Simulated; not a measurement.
# GaAs: Mg on a Ga site, part 2 of 3

A defect calculation: Mg on a Ga site in GaAs, supercell of 54 sites, in the charges 0, -1.

DFT LDA, scalar-relativistic, plane waves, PAW.

### Step 8. Checking the result

The program finished normally, with warnings (seeded moment not kept). Its log warns: «the starting moments were not kept: the SCF closed with an absolute magnetisation of 2.4e-7 μB, where they sum to 15 μB in size (2 sites) ...»

The suspect setting: magnetization.spin_polarized is true; magnetization.initial_magnetization is 15. The risk: unrealistic starting moment. The run ends with a total moment of 0.00 μB. No harm here: the energy lies within 1 meV an atom of the sound run's.

The way back: delete magnetization.spin_polarized and magnetization.initial_magnetization (the default then holds).

| run | ending | energy change | pressure (GPa) | gap (eV) | force (eV/Å) | cycles | time |
| --- | --- | --- | --- | --- | --- | --- | --- |
| step 6 | converged | 0 | 0.0 | 0.49 | 0.00 | - | 4.9 s |
| altered | converged | 0.0 meV/atom | 0.0 | 0.49 | 0.00 | - | 12 s |

With the changed spin polarisation the energy stays within 0.5 meV/atom: no moment survives, so both runs end on the same non-magnetic state.

### Step 9. The gap over the whole zone of the host

Contents of input.yaml:

```yaml
crystal:
  lattice:
    - [0.0, 2.8016907959, 2.8016907959]
    - [2.8016907959, 0.0, 2.8016907959]
    - [2.8016907959, 2.8016907959, 0.0]
  atoms:
    - { symbol: Ga, position: [0.0, 0.0, 0.0] }
    - { symbol: As, position: [0.75, 0.75, 0.75] }
basis:
  ecutwfc: 420
  xc_grid: 2
kpoints:
  mp_grid: { grid: [12, 12, 12] }
  band_path: { path: [VBM, CBM], npoints: 2 }
hamiltonian:
  xc: lda
scf:
  occupations: { method: gaussian, width: 0.02 }
output:
  forces: true
  stress: true
  eigenvalues: true
```

Run with:

```bash
dft run input.yaml --threads 8 --pin off --max-ram 20480MiB --backend cpu --events-out ev --progress --plain --runs-dir out
```

The log of the run, cut to the lines that bear on the results:

```text
Warning: RAYON_NUM_THREADS=8 ignored (pool sized by the plan → 8); use --threads N
[...]
Pseudopotentials: kind: paw
Pseudopotential: Ga, paw, valence charge 13, recommended cutoff 420 eV (normal), Ga.paw
Pseudopotential: As, paw, valence charge 15, recommended cutoff 420 eV (normal), As.paw
Functional definition: SPW92
[...]
Crystal: 2 atoms, lattice volume = 43.984 Å³
[...]
  atom   2  As     0.00000000    -0.00000000    -0.00000000
[...]
--- Stress (GPa, compression-positive) ---
       -0.005718       0.000000      -0.000000
        0.000000      -0.005718       0.000000
       -0.000000       0.000000      -0.005718
  P = ⅓ Tr σ = -0.0057 GPa (-0.057 kbar)
--- Band table (eV; the first three rows and the last of 72) ---
  k-point 0: bands = ["-27.0885", "-27.0885", "-27.0885", "-27.0775", "-27.0775", "-6.7097", "-6.7097", "-6.7097", "-6.6249", "-6.6249", "-4.7399", "8.2379", "8.2379", "8.2379", "8.7242", "11.9334", "11.9334", "11.9334"]
[...]
```

Wall time 5.7 s (8 threads of Intel Xeon at 2.50GHz (Skylake/Cascade Lake), shared host); peak memory 0.46 GiB.

The edges found: valence top at (0.000, 0.000, 0.000), conduction bottom at (0.000, 0.000, 0.000), gap 0.486 eV.

### Step 10. Screening of the host, by linear response

Contents of input.yaml:

```yaml
crystal:
  lattice:
    - [0.0, 2.8016907959, 2.8016907959]
    - [2.8016907959, 0.0, 2.8016907959]
    - [2.8016907959, 2.8016907959, 0.0]
  atoms:
    - { symbol: Ga, position: [0.0, 0.0, 0.0] }
    - { symbol: As, position: [0.75, 0.75, 0.75] }
basis:
  ecutwfc: 420
kpoints:
  mp_grid: { grid: [8, 8, 8] }
hamiltonian:
  xc: lda
scf:
  occupations: { method: fixed }
output: {}
phonons:
  method: dfpt
  dielectric: true
  rigid_motions: translations
```

Run with:

```bash
dft run input.yaml --threads 8 --pin off --max-ram 20480MiB --backend cpu --events-out ev --progress --plain --runs-dir out
```

The log of the run:

```text
Warning: RAYON_NUM_THREADS=8 ignored (pool sized by the plan → 8); use --threads N
Engine: dft, x86_64-unknown-linux-gnu
Pseudopotentials: kind: paw
Pseudopotential: Ga, paw, valence charge 13, recommended cutoff 420 eV (normal), Ga.paw
Pseudopotential: As, paw, valence charge 15, recommended cutoff 420 eV (normal), As.paw
Functional definition: SPW92
  exchange = slater_x
  correlation = pw_c
Crystal: 2 atoms, lattice volume = 43.984 Å³
Basis set: ecut = 420 eV, 869 PW (Γ), exchange–correlation on 54×54×54 points (8 copies of the dense FFT grid, shifted against one another)
Bands: 18, of which v1, the nominal top of the filled ones, is band 14 counted from 1 (13 counted from 0)
Symmetry: 24 space group operations
k-points: 95 of 512 (irreducible under 4 space group operations, time reversal used)
Non-local potential: Ga, projectors of the file, l = 0: 2, l = 1: 2, l = 2: 3, l = 3: 1
Non-local potential: As, projectors of the file, l = 0: 2, l = 1: 2, l = 2: 3, l = 3: 1
PAW form: soft (Blöchl's): semilocal exchange-correlation on the pseudo side does not see the compensation charge
PAW frozen core: Ga, regenerated for the run's functional, and the local potential with it (the file was generated under x = pbe(κ = 0.804, μ = 0.2195149727645171), c = pbe(β = 0.06672455060314922))
PAW frozen core: As, regenerated for the run's functional, and the local potential with it (the file was generated under x = pbe(κ = 0.804, μ = 0.2195149727645171), c = pbe(β = 0.06672455060314922))
PAW one-centre angular grid: Ga, 590 points (default); XC on 64 Gauss nodes
PAW one-centre angular grid: As, 590 points (default); XC on 64 Gauss nodes
Initial density: superposition of atomic densities (neutral atoms: chi_scale 0, normalization atom), corrected by the library's trained network
Initial wavefunctions: pseudopotential atomic-orbital guess
Functional: x = slater, c = lda
SCF iter   1: F=—  HF=-8481.295364 eV  |F-HF|=—  |Δ(HF+E_count)|=         —  Δρ=5.04e-3  dr2=7.10e-3  ethr=1.77e-3  ⟨swp⟩=4.8  Hψ=7277  notcnv=0  defer=162
preconditioner: auto → none  [insulator: Δε(μ)=0.459 eV  Ē_g=15.599 eV  n_scr=14 (ndim 8)  ℏωp=23.8 eV  f_vac=0.078  ε∞_Penn≈3.3]
SCF iter   2: F=—  HF=-8481.292457 eV  |F-HF|=—  |Δ(HF+E_count)|=   2.91e-3  Δρ=2.51e-3  dr2=1.04e-3  ethr=2.54e-5  ⟨swp⟩=2.9  Hψ=3915  notcnv=0  defer=180
SCF iter   3: F=—  HF=-8481.292387 eV  |F-HF|=—  |Δ(HF+E_count)|=   7.05e-5  Δρ=6.91e-4  dr2=1.85e-4  ethr=3.71e-6  ⟨swp⟩=2.0  Hψ=2765  notcnv=0  defer=180
SCF iter   4: F=—  HF=-8481.292309 eV  |F-HF|=—  |Δ(HF+E_count)|=   7.80e-5  Δρ=2.57e-4  dr2=1.24e-5  ethr=6.60e-7  ⟨swp⟩=2.0  Hψ=2765  notcnv=0  defer=180
SCF iter   5: F=—  HF=-8481.292305 eV  |F-HF|=—  |Δ(HF+E_count)|=   3.36e-6  Δρ=1.56e-5  dr2=8.78e-8  ethr=4.42e-8  ⟨swp⟩=2.0  Hψ=2195  notcnv=0  defer=1
SCF iter   6: F=—  HF=-8481.292303 eV  |F-HF|=—  |Δ(HF+E_count)|=   1.97e-6  Δρ=4.12e-6  dr2=3.93e-9  ethr=3.14e-10  ⟨swp⟩=2.0  Hψ=2579  notcnv=0
SCF iter   7: F=—  HF=-8481.292303 eV  |F-HF|=—  |Δ(HF+E_count)|=  8.89e-10  Δρ=4.76e-7  dr2=4.89e-11  ethr=1.00e-12  ⟨swp⟩=5.9  Hψ=10263  notcnv=0
SCF iter   8: F=-8481.292303 eV  HF=-8481.292303 eV  |F-HF|=0.00e0  |Δ(HF+E_count)|=  4.37e-11  Δρ=4.48e-8  dr2=5.08e-13  ethr=1.00e-12  ⟨swp⟩=5.4  Hψ=7441  notcnv=0
SCF 1 converged in 8 iterations: F = -8481.292303 eV  dr2 = 5.08e-13
DFPT response loops at Γ: preconditioner auto → none (the input reference at scf.mixing.eps_inf says where Resta's filter doesn't serve); β = 0.50; Broyden in place of MSR1
── the response to a field inside a basis, on 10×10×10 k-points: an SCF that follows is theirs, and a resumed run solves both again ──
Bands: 15, of which v1, the nominal top of the filled ones, is band 14 counted from 1 (13 counted from 0)
k-points: 110
[... 2 lines left out ...]
Eigensolver: Dense (110 Hₖ)
[... 5 lines left out ...]
SCF 1 converged in 4 iterations: F = -8481.295912 eV  dr2 = 1.53e-8
DFPT response loops at Γ: mixed as the last ones told, above
WARN: field response: ε∞ stands inside a basis, on 10×10×10 points; the force constants stand on the 8×8×8 k-mesh, whose period is 8.76 times the interband length at k = (0.0000, 0.0000, 0.0000), direct gap 0.485 eV, under 14: take them and everything formed from them as unconverged, and compare with a denser kpoints.mp_grid
SCF converged after 8 iterations
Free energy (F): -8481.292303 eV
Harris-Foulkes:  -8481.292303 eV  (|F-HF|=0.00e0)
Internal energy: -8481.292303 eV  (E = F + TS)
E sigma→0 (E₀):  -8481.292303 eV
Fermi energy:    8.240420 eV
--- Per-component energies (eV) ---
  E_band       = -314.981719
  E_kinetic    = 220.951556
  E_local      = -3887.832306  (includes V_loc(G=0)·N_el)
  E_nonlocal   = -238.556982
  E_hartree    = 1958.306130
  E_xc         = -148.314450
  E_vxc        = -138.899835  (∫ρ·V_xc dr)
  E_paw        = -3666.687472  (= ΣΔE_a)
  E_vpaw       = -187.256344  (= ΣTr[D̂ρ^β])
  E_aug_tail   = -0.000107  (compensation charges beyond the density's cutoff)
  E_ewald      = -2722.962382
  E_core_change = 3.803710  (= ΣΔE_core)
  E_smearing   = -0.000000  (= −TS)
  E_closure    = -0.000000  (closes the sum)
  Σ components = -8481.292303   (vs F -8481.292303, Δ=0.00e0)
--- Band table (eV; the first three rows and the last of 95) ---
  k-point 0: bands = ["-27.0836", "-27.0836", "-27.0836", "-27.0725", "-27.0725", "-6.7114", "-6.7114", "-6.7114", "-6.6266", "-6.6266", "-4.7378", "8.2404", "8.2404", "8.2404", "8.7255", "11.9337", "11.9337", "11.9337"]
  k-point 1: bands = ["-27.0835", "-27.0834", "-27.0834", "-27.0725", "-27.0725", "-6.7266", "-6.7075", "-6.7075", "-6.6269", "-6.6269", "-4.5483", "6.2183", "7.9927", "7.9927", "9.8076", "12.2936", "12.2936", "12.4007"]
  k-point 2: bands = ["-27.0834", "-27.0831", "-27.0831", "-27.0724", "-27.0724", "-6.7596", "-6.6991", "-6.6991", "-6.6264", "-6.6264", "-4.0191", "3.9863", "7.5334", "7.5334", "9.6293", "12.8209", "12.8209", "14.1856"]
  k-point 94: bands = ["-27.0833", "-27.0828", "-27.0815", "-27.0727", "-27.0718", "-6.8195", "-6.6773", "-6.6637", "-6.6384", "-6.6230", "-2.0631", "1.4376", "4.5570", "4.7475", "12.8925", "12.9008", "13.6266", "14.2074"]
--- Phonons (Γ-DFPT): 2 representative perturbations + reference, on 95 of 512 k-points (Σ response iterations 6) ---
  k mesh reduced under 4 symmetry operations, with k and −k counted as one. Each operation leaves every solved perturbation unchanged. A smaller set is not considered because the run solves the response to a homogeneous field
  ASR residual: 4.549e-5 → 0.000e0 eV/Å²; symmetrization residual: 5.351e-6 eV/Å²
  ASR residual per site (eV/Å²): 4.55e-5 3.49e-5
  Γ frequencies (cm⁻¹): 0.00 0.00 0.00 268.90 268.90 268.90
  ε∞ (high-frequency dielectric tensor):
       14.004359     0.000000     0.000000
        0.000000    14.004359     0.000000
        0.000000     0.000000    14.004359
  ε⁰ (static dielectric tensor: ions relaxed, cell fixed):
       15.825606     0.000000     0.000000
        0.000000    15.825606     0.000000
        0.000000     0.000000    15.825606
  ε⁰ − ε∞ (ionic part):
        1.821247     0.000000     0.000000
        0.000000     1.821247    -0.000000
        0.000000    -0.000000     1.821247
  softest optical mode at Γ: 268.90 cm⁻¹; the repairs (sum rule, projections) moved no ω² at Γ by more than (0.55 cm⁻¹)²
  Born effective charges Z* (e; rows j = field, columns β = displacement):
    site 0:
         2.06185    0.00000    0.00000
         0.00000    2.06185    0.00000
        -0.00000    0.00000    2.06185
    site 1:
        -2.06185   -0.00000   -0.00000
        -0.00000   -2.06185   -0.00000
         0.00000   -0.00000   -2.06185
  Z* charge neutrality: 4.058e-5 e pre-enforcement
  solved inside a basis spanned on kpoints, on 10×10×10 k-points transformed towards the longest dipole: ε∞ is read to err by 4.0e-2, Z* by 1.6e-2 e (field_mesh: kpoints solves on kpoints); Z* is corrected for what the basis lacks
  optical modes at Γ without the LO–TO term, one row a degenerate level:
      ω (cm⁻¹)  modes    IR ((D/Å)²/amu)
        268.90      3             8.1474
  optical modes at Γ + LO–TO along q̂ = [1.0000, 0.0000, 0.0000]:
      ω (cm⁻¹)  modes    IR ((D/Å)²/amu)
        268.90      2             5.4316
        285.86      1             2.7158
  optical modes at Γ + LO–TO along q̂ = [0.0000, 1.0000, 0.0000]:
      ω (cm⁻¹)  modes    IR ((D/Å)²/amu)
        268.90      2             5.4316
        285.86      1             2.7158
  optical modes at Γ + LO–TO along q̂ = [0.0000, 0.0000, 1.0000]:
      ω (cm⁻¹)  modes    IR ((D/Å)²/amu)
        268.90      2             5.4316
        285.86      1             2.7158
```

Wall time 44 s (8 threads of Intel Xeon at 2.50GHz (Skylake/Cascade Lake), shared host); peak memory 0.74 GiB.

The static tensor (mean 15.83) goes into the defect inputs, where it screens the image charges.

### Step 11. Reference: the perfect crystal in the supercell

Contents of input.yaml:

```yaml
crystal:
  lattice:
    - [-8.4050723877, -8.4050723877, 0.0]
    - [0.0, -8.4050723877, 8.4050723877]
    - [-8.4050723877, 0.0, 8.4050723877]
  atoms:
    - { symbol: Ga, position: [0.6666666667, 0.0, 0.0] }
    - { symbol: Ga, position: [0.3333333333, 0.0, 0.0] }
    - { symbol: Ga, position: [0.0, 0.0, 0.0] }
    - { symbol: Ga, position: [0.6666666667, 0.3333333333, 0.0] }
    - { symbol: Ga, position: [0.3333333333, 0.3333333333, 0.0] }
    - { symbol: Ga, position: [0.0, 0.3333333333, 0.0] }
    - { symbol: Ga, position: [0.6666666667, 0.6666666667, 0.0] }
    - { symbol: Ga, position: [0.3333333333, 0.6666666667, 0.0] }
    - { symbol: Ga, position: [0.0, 0.6666666667, 0.0] }
    - { symbol: Ga, position: [0.6666666667, 0.0, 0.3333333333] }
    - { symbol: Ga, position: [0.3333333333, 0.0, 0.3333333333] }
    - { symbol: Ga, position: [0.0, 0.0, 0.3333333333] }
    - { symbol: Ga, position: [0.6666666667, 0.3333333333, 0.3333333333] }
    - { symbol: Ga, position: [0.3333333333, 0.3333333333, 0.3333333333] }
    - { symbol: Ga, position: [0.0, 0.3333333333, 0.3333333333] }
    - { symbol: Ga, position: [0.6666666667, 0.6666666667, 0.3333333333] }
    - { symbol: Ga, position: [0.3333333333, 0.6666666667, 0.3333333333] }
    - { symbol: Ga, position: [1.0, 0.6666666667, 0.3333333333] }
    - { symbol: Ga, position: [0.6666666667, 0.0, 0.6666666667] }
    - { symbol: Ga, position: [0.3333333333, 0.0, 0.6666666667] }
    - { symbol: Ga, position: [0.0, 0.0, 0.6666666667] }
    - { symbol: Ga, position: [0.6666666667, 0.3333333333, 0.6666666667] }
    - { symbol: Ga, position: [0.3333333333, 0.3333333333, 0.6666666667] }
    - { symbol: Ga, position: [1.0, 0.3333333333, 0.6666666667] }
    - { symbol: Ga, position: [0.6666666667, 0.6666666667, 0.6666666667] }
    - { symbol: Ga, position: [0.3333333333, 0.6666666667, 0.6666666667] }
    - { symbol: Ga, position: [0.0, 0.6666666667, 0.6666666667] }
    - { symbol: As, position: [0.9166666667, 0.25, 0.25] }
    - { symbol: As, position: [0.5833333333, 0.25, 0.25] }
    - { symbol: As, position: [0.25, 0.25, 0.25] }
    - { symbol: As, position: [0.9166666667, 0.5833333333, 0.25] }
    - { symbol: As, position: [0.5833333333, 0.5833333333, 0.25] }
    - { symbol: As, position: [0.25, 0.5833333333, 0.25] }
    - { symbol: As, position: [0.9166666667, 0.9166666667, 0.25] }
    - { symbol: As, position: [0.5833333333, 0.9166666667, 0.25] }
    - { symbol: As, position: [0.25, 0.9166666667, 0.25] }
    - { symbol: As, position: [0.9166666667, 0.25, 0.5833333333] }
    - { symbol: As, position: [0.5833333333, 0.25, 0.5833333333] }
    - { symbol: As, position: [0.25, 0.25, 0.5833333333] }
    - { symbol: As, position: [0.9166666667, 0.5833333333, 0.5833333333] }
    - { symbol: As, position: [0.5833333333, 0.5833333333, 0.5833333333] }
    - { symbol: As, position: [0.25, 0.5833333333, 0.5833333333] }
    - { symbol: As, position: [0.9166666667, 0.9166666667, 0.5833333333] }
    - { symbol: As, position: [0.5833333333, 0.9166666667, 0.5833333333] }
    - { symbol: As, position: [0.25, 0.9166666667, 0.5833333333] }
    - { symbol: As, position: [0.9166666667, 0.25, 0.9166666667] }
    - { symbol: As, position: [0.5833333333, 0.25, 0.9166666667] }
    - { symbol: As, position: [0.25, 0.25, 0.9166666667] }
    - { symbol: As, position: [0.9166666667, 0.5833333333, 0.9166666667] }
    - { symbol: As, position: [0.5833333333, 0.5833333333, 0.9166666667] }
    - { symbol: As, position: [0.25, 0.5833333333, 0.9166666667] }
    - { symbol: As, position: [0.9166666667, 0.9166666667, 0.9166666667] }
    - { symbol: As, position: [0.5833333333, 0.9166666667, 0.9166666667] }
    - { symbol: As, position: [0.25, 0.9166666667, 0.9166666667] }
basis:
  ecutwfc: 420
  xc_grid: 2
kpoints:
  mp_grid: { grid: [2, 2, 2], shift: [0.0, 0.0, 0.0] }
hamiltonian:
  xc: lda
scf:
  occupations: { method: gaussian, width: 0.02 }
output:
  forces: true
  stress: true
  eigenvalues: true
```

Run with:

```bash
dft run input.yaml --threads 8 --pin off --max-ram 20480MiB --backend cpu --events-out ev --progress --plain --runs-dir out
```

The log of the run, cut to the lines that bear on the results:

```text
Warning: RAYON_NUM_THREADS=8 ignored (pool sized by the plan → 8); use --threads N
[...]
Pseudopotentials: kind: paw
Pseudopotential: Ga, paw, valence charge 13, recommended cutoff 420 eV (normal), Ga.paw
Pseudopotential: As, paw, valence charge 15, recommended cutoff 420 eV (normal), As.paw
Functional definition: SPW92
[...]
Crystal: 54 atoms, lattice volume = 1187.557 Å³
[...]
  atom   4  Ga     0.00000000     0.00000000    -0.00000000
  atom   5  Ga     0.00000000     0.00000000    -0.00000000
  atom   6  Ga     0.00000000     0.00000000    -0.00000000
  atom   7  Ga     0.00000000     0.00000000    -0.00000000
  atom   8  Ga     0.00000000     0.00000000    -0.00000000
[...]
--- Stress (GPa, compression-positive) ---
       -0.046649       0.000000      -0.000000
       -0.000000      -0.046649      -0.000000
        0.000000       0.000000      -0.046649
  P = ⅓ Tr σ = -0.0466 GPa (-0.466 kbar)
--- Band table (eV) ---
[...]
```

Wall time 40 s (8 threads of Intel Xeon at 2.50GHz (Skylake/Cascade Lake), shared host); peak memory 6.8 GiB.

The supercell's rows, in vectors of the relaxed cell: 0 0 -3; 0 3 -3; 3 0 -3.

### Step 12. The defect cell

The atom at (0.667, 0.000, 0.000) of the supercell is replaced. A small random displacement (spread 0.06 Å) lets the symmetry of the site break. Its neighbours are 4 As at 2.43 Å.

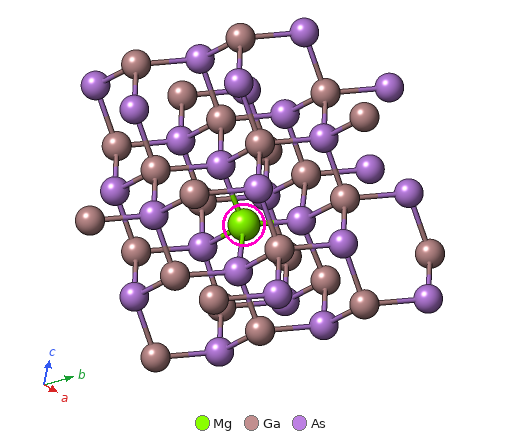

The defect cell at the start, seen slightly off an axis (magnesium green, gallium pink, arsenic purple). The defect atom is ringed. Each atom of the cell is drawn once, in a box centred on the defect.

### Step 13. Charge state 0

input.yaml: that of step 11 with these lines changed.

```diff
@@ -6,3 +6,3 @@
   atoms:
-    - { symbol: Ga, position: [0.6666666667, 0.0, 0.0] }
+    - { symbol: Mg, position: [0.6623009326, 0.013040273, -0.0034577997], spin: 0.2 }
     - { symbol: Ga, position: [0.3333333333, 0.0, 0.0] }
@@ -40,3 +40,3 @@
     - { symbol: As, position: [0.9166666667, 0.9166666667, 0.25] }
-    - { symbol: As, position: [0.5833333333, 0.9166666667, 0.25] }
+    - { symbol: As, position: [0.58321198, 0.9216524103, 0.246744922], spin: 0.2 }
     - { symbol: As, position: [0.25, 0.9166666667, 0.25] }
@@ -52,3 +52,3 @@
     - { symbol: As, position: [0.9166666667, 0.25, 0.9166666667] }
-    - { symbol: As, position: [0.5833333333, 0.25, 0.9166666667] }
+    - { symbol: As, position: [0.5921933908, 0.2357635974, 0.9199473896], spin: 0.2 }
     - { symbol: As, position: [0.25, 0.25, 0.9166666667] }
@@ -57,5 +57,13 @@
     - { symbol: As, position: [0.25, 0.5833333333, 0.9166666667] }
-    - { symbol: As, position: [0.9166666667, 0.9166666667, 0.9166666667] }
-    - { symbol: As, position: [0.5833333333, 0.9166666667, 0.9166666667] }
+    - { symbol: As, position: [0.919957831, 0.9142337532, 0.9133389025], spin: 0.2 }
+    - { symbol: As, position: [0.5735304904, 0.9307370963, 0.9059688933], spin: 0.2 }
     - { symbol: As, position: [0.25, 0.9166666667, 0.9166666667] }
+  host:
+    lattice:
+      - [0.0, 2.8016907959, 2.8016907959]
+      - [2.8016907959, 0.0, 2.8016907959]
+      - [2.8016907959, 2.8016907959, 0.0]
+    atoms:
+      - { symbol: Ga, position: [0.0, 0.0, 0.0] }
+      - { symbol: As, position: [0.75, 0.75, 0.75] }
 basis:
@@ -71,3 +79,17 @@
   forces: true
-  stress: true
+  stress: false
   eigenvalues: true
+  populations: true
+  charged_corrections:
+    defect_position: [0.66666667, 0.0, 0.0]
+    epsilon: [[15.8256, 0.0, 0.0], [0.0, 15.8256, 0.0], [0.0, 0.0, 15.8256]]
+  write_density: true
+  write_potential: true
+  elf: true
+  volumetric_format: npy
+magnetization:
+  spin_polarized: true
+relax:
+  adjacent_minimum: "off"
+  f_tol: 0.025
+  max_steps: 45
```

Run with:

```bash
dft run input.yaml --threads 8 --pin off --max-ram 20480MiB --backend cpu --events-out ev --progress --plain --runs-dir out
```

The log of the run, cut to the lines that bear on the results:

```text
Warning: RAYON_NUM_THREADS=8 ignored (pool sized by the plan → 8); use --threads N
[...]
Pseudopotentials: kind: paw
Pseudopotential: Mg, paw, valence charge 10, recommended cutoff 420 eV (normal), Mg.paw
Pseudopotential: Ga, paw, valence charge 13, recommended cutoff 420 eV (normal), Ga.paw
Pseudopotential: As, paw, valence charge 15, recommended cutoff 420 eV (normal), As.paw
Functional definition: SPW92
[...]
Crystal: 54 atoms, lattice volume = 1187.557 Å³
[...]
WARN: the starting moments were not kept: the SCF closed with an absolute magnetisation of 6.6e-3 μB, where they sum to 1 μB in size (5 sites). That is at most 0.1 of that sum. Measured as dr2_m measures the in/out step, that magnetisation stands 8.3e-7 eV from none, at or under the [...]
SCF converged after 5 iterations
Magnetization: -0.0004 μB (376.4998 up, 376.5002 down)
Absolute magnetization: 0.0004 μB (∫|ρ↑−ρ↓|, with the PAW one-centre terms)
Spin contamination: 0.0000 ħ² per cell (⟨S²⟩ above its minimum at these occupations)
[...]
Free energy (F): -227188.579028 eV
[...]
E sigma→0 (E₀):  -227188.576131 eV
Entropy (-TS):   -0.005796 eV (-0.107 meV/atom)
Fermi energy:    7.931444 eV
[...]
--- Forces (eV/Å), atoms counted from 1 ---
  atom   1  Mg    -0.01685211     0.01585916    -0.00529626
  atom   2  Ga    -0.01062120    -0.00734172    -0.01514960
  atom   3  Ga     0.00536002     0.00124024    -0.00930653
  atom   4  Ga     0.00534289     0.00336815    -0.00944176
```

(Part 2 of 3 ends here.)
